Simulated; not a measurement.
**BF3 (boron trifluoride) at PBE/STO-3G**

What is the vertical electron affinity of BF3 (boron trifluoride) at PBE/STO-3G? 

Program for the calculation: unnamed code.

43 further runs of the same task are left out: 4 that didn't finish, 39 set aside as unsound or not needed.

**What is known from experiment.**

Boron trifluoride is a planar molecule of $D_{3h}$ symmetry. A compiled B–F distance, obtained from electron diffraction and infrared data, is $1.313$ Å [8].

Compiled vibrational fundamentals for the isotopologue $^{10}$BF$_3$ are $888\ \mathrm{cm^{-1}}$ for $\nu_1$ ($A_1'$), $718\ \mathrm{cm^{-1}}$ for $\nu_2$ ($A_2''$), $1505\ \mathrm{cm^{-1}}$ for $\nu_3$ ($E'$) and $482\ \mathrm{cm^{-1}}$ for $\nu_4$ ($E'$) [6]. In absolute terms the boron mass matters most for $\nu_3$, which lies some $50\ \mathrm{cm^{-1}}$ lower in the more abundant $^{11}$BF$_3$, whereas $\nu_1$ leaves the boron atom at rest and is almost unaffected. Compared with a static calculation, vibrational averaging lengthens the bond by a few thousandths of an ångström, and anharmonicity places the fundamentals about 1–2 % below the harmonic wavenumbers.

The compiled enthalpy of formation of the gas from the elements is $-271.082\ \mathrm{kcal\,mol^{-1}}$ at 0 K [1] and $-1135.95 \pm 0.8\ \mathrm{kJ\,mol^{-1}}$ at 298.15 K [2]. The standard molar entropy of the gas at 298.15 K is given as $254.12\ \mathrm{J\,mol^{-1}\,K^{-1}}$ [5].

Compiled ionisation energies from ultraviolet photoelectron spectroscopy cover four bands. The first, assigned to $1a_2'$, has an adiabatic energy of $15.57 \pm 0.02$ eV and a vertical energy of $15.95 \pm 0.02$ eV [4]. In the same order, the values are $16.30 \pm 0.01$ and $16.67 \pm 0.01$ eV for $1e''$, $16.92 \pm 0.01$ and $17.14 \pm 0.01$ eV for $3e'$, and $18.98 \pm 0.01$ and $19.13 \pm 0.02$ eV for $1a_2''$ [4]. The assignment of the first three bands is disputed: another study gives them to $3e'$, $1a_2'$ and $1e''$, in that order [4]. The gap between adiabatic and vertical energies narrows from $0.38$ eV in the first band to $0.15$ eV in the last.

Vacuum-ultraviolet absorption was measured with synchrotron radiation on gas enriched in $^{10}$B, at pressures up to 101 kPa; the uncertainty of $\pm 0.25$ nm on each peak reflects the spectrometer resolution [3]. The absorption in this range is very weak. Peaks occur at $137.88$, $139.41$ and $140.76$ nm in one band, and at $154.56$, $157.37$ and $159.95$ nm in a second [3]. A third band has peaks at $193.97$, $195.59$, $197.04$, $198.62$, $200.16$, $201.70$ and $203.37$ nm, tentatively read as a vibrational series of a transition that changes the molecular symmetry [3]. Neighbouring peaks in this band are about $0.05$ eV apart; if the reading is right, they mark vibronic levels, and no single one gives the vertical excitation energy. At shorter wavelengths, earlier work quoted in the same paper found its longest-wavelength distinctive feature at 95 nm, with a peak cross section of 45 Mb [3].

The compiled average dipole polarizability of the ground state is $3.31 \times 10^{-24}\ \mathrm{cm^3}$ [7]. This is well above the usual electronic polarizability, about $2.4 \times 10^{-24}\ \mathrm{cm^3}$, and is unsuited to comparison with a purely electronic result.

Compiled nuclear magnetic resonance data give a $^{19}$F shift of $-131$ ppm relative to CFCl$_3$, a $^{11}$B shift of $10$ ppm relative to Et$_2$O·BF$_3$, and a one-bond $^{11}$B–$^{19}$F coupling of $15$ Hz [9].

Sources

[1] a printed reference work, on thermochemical data of barium, beryllium, bismuth, boron compounds
[2] a printed reference work, on standard thermochemical values of elements and compounds
[3] "High-resolution, vacuum-ultraviolet absorption spectrum of boron trifluoride" (2014, arXiv:1410.4737)
[4] a printed reference work, on ultraviolet photoelectron ionization energies of small molecules
[5] a printed reference work, on thermodynamic functions of common elements and compounds
[6] a printed reference work, on vibrational frequencies of planar XY3 molecules and ions
[7] a printed reference work, on average electric dipole polarizabilities of molecules
[8] a printed reference work, on gas-phase structures of small inorganic molecules
[9] a printed reference work, on NMR chemical shifts and coupling constants of heteronuclei

The runs below aren't set against these values.

### 1 The molecule

The species is BF3 (4 atoms), meant as a singlet with charge 0. As SMILES, `FB(F)F`. The coordinates come from a PBE0-D4/def2-TZVP relaxation.

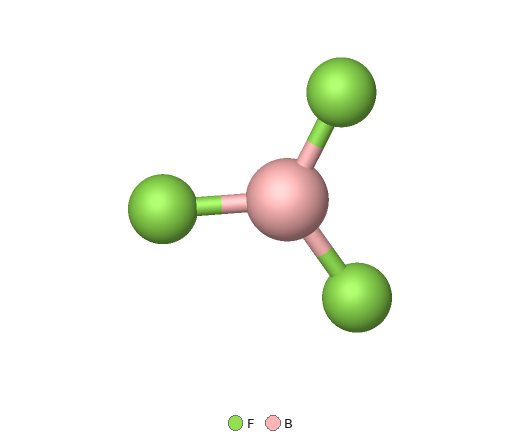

Viewed from a chosen angle; fluorine green, boron pink.

### 2 A single-point energy at PBE/STO-3G

in.yaml reads:

```yaml
crystal:
  periodic: [false, false, false]
  atoms:
    - {symbol: F, position_ang: [0.543870, 0.210740, 1.174280]}
    - {symbol: B, position_ang: [0.000020, -0.000000, 0.000010]}
    - {symbol: F, position_ang: [-0.265170, -1.223510, -0.389620]}
    - {symbol: F, position_ang: [-0.278730, 1.012770, -0.784660]}
basis:
  gaussian:
    orbitals: STO-3G
total_charge: 0
hamiltonian:
  xc: pbe
accuracy: high
```

The run is started by

```sh
$ dft run in.yaml --threads 1 --pin off --max-ram 3480MiB --events-out events.jsonl --progress --plain --runs-dir runs
```

The log of the run:

```text
Warning: RAYON_NUM_THREADS=1 ignored (pool sized by the plan → 1); use --threads N
Functional definition: PBE
  name "PBE"
  parameter kappa = 0.804
  parameter beta = 0.06672455060314922
  exchange = pbe_x(kappa = kappa, mu = beta*pi^2/3)
  correlation = pbe_c(beta = beta)
366 factors; integrals over basis functions are off by at most 3.2e-8 eV
mean field evaluation 1: about -8695.3700 eV, gradient 1.2e1 eV
mean field evaluation 2: about -8695.1798 eV, gradient 1.6e1 eV
mean field evaluation 4: about -8695.8930 eV, gradient 2.2e-1 eV
mean field evaluation 8: about -8695.8460 eV, gradient 1.8e-4 eV
mean field -8695.84595634 eV, -319.5664446395 hartree, gradient 1.6e-8 eV, S^2 0.000000; 0 other end points of the search recorded, 0 dependent functions left out
reference -8695.84595753 eV, -319.5664446831 hartree; 16, 16 occupied and 4, 4 virtual orbitals, 366 factors
Total energy: -8695.84595753 eV, -319.5664446831 hartree
```

Run time: 1 s. Hardware: 1 thread of Arm Neoverse V1, shared host; peak memory 0.091 GiB.

### 3 The doublet anion, same level

molecule.yaml reads:

```yaml
crystal:
  periodic: [false, false, false]
  atoms:
    - {symbol: F, position_ang: [0.543870, 0.210740, 1.174280]}
    - {symbol: B, position_ang: [0.000020, -0.000000, 0.000010]}
    - {symbol: F, position_ang: [-0.265170, -1.223510, -0.389620]}
    - {symbol: F, position_ang: [-0.278730, 1.012770, -0.784660]}
basis:
  gaussian:
    orbitals: STO-3G
accuracy: high
hamiltonian:
  xc: pbe
total_charge: -1
magnetization:
  spin_polarized: true
  initial_magnetization: 1
```

The run is started by

```sh
$ dft run molecule.yaml --threads 1 --pin off --max-ram 3480MiB --events-out events.jsonl --progress --plain --runs-dir runs
```

The log of the run (excerpt; [...] marks lines left out):

```text
Warning: RAYON_NUM_THREADS=1 ignored (pool sized by the plan → 1); use --threads N
[... 6 set-up lines as earlier in the session ...]
366 factors; integrals over basis functions are off by at most 3.2e-8 eV
mean field evaluation 1: about -8685.9890 eV, gradient 7.5e0 eV
mean field evaluation 2: about -8686.1551 eV, gradient 5.2e0 eV
mean field evaluation 4: about -8686.3105 eV, gradient 4.1e-2 eV
mean field evaluation 8: about -8686.2736 eV, gradient 2.8e-4 eV
mean field -8686.27357099 eV, -319.2146659662 hartree, gradient 4.6e-8 eV, S^2 0.750979; 0 other end points of the search recorded, 0 dependent functions left out
reference -8686.27357223 eV, -319.2146660118 hartree; 17, 16 occupied and 3, 4 virtual orbitals, 366 factors
Total energy: -8686.27357223 eV, -319.2146660118 hartree
```

It took 1.7 s on 1 thread of Arm Neoverse V1, shared host; peak memory 0.12 GiB.

### 4 Summary of results

At PBE/STO-3G:

| quantity | value |
| --- | --- |
| singlet BF3: total energy | -319.56644 Eh |
| doublet anion: total energy | -319.21467 Eh |
| doublet anion: ⟨S²⟩ | 0.751 |
| vertical electron affinity (to the doublet anion) | -9.572 eV |

In words: The anion lies 9.57 eV (924 kJ/mol) above the neutral: the electron isn't bound at this level, and such a value depends on the basis. Without diffuse functions anions come out too high. In a minimal basis such a difference can be off by several eV, whatever the method.
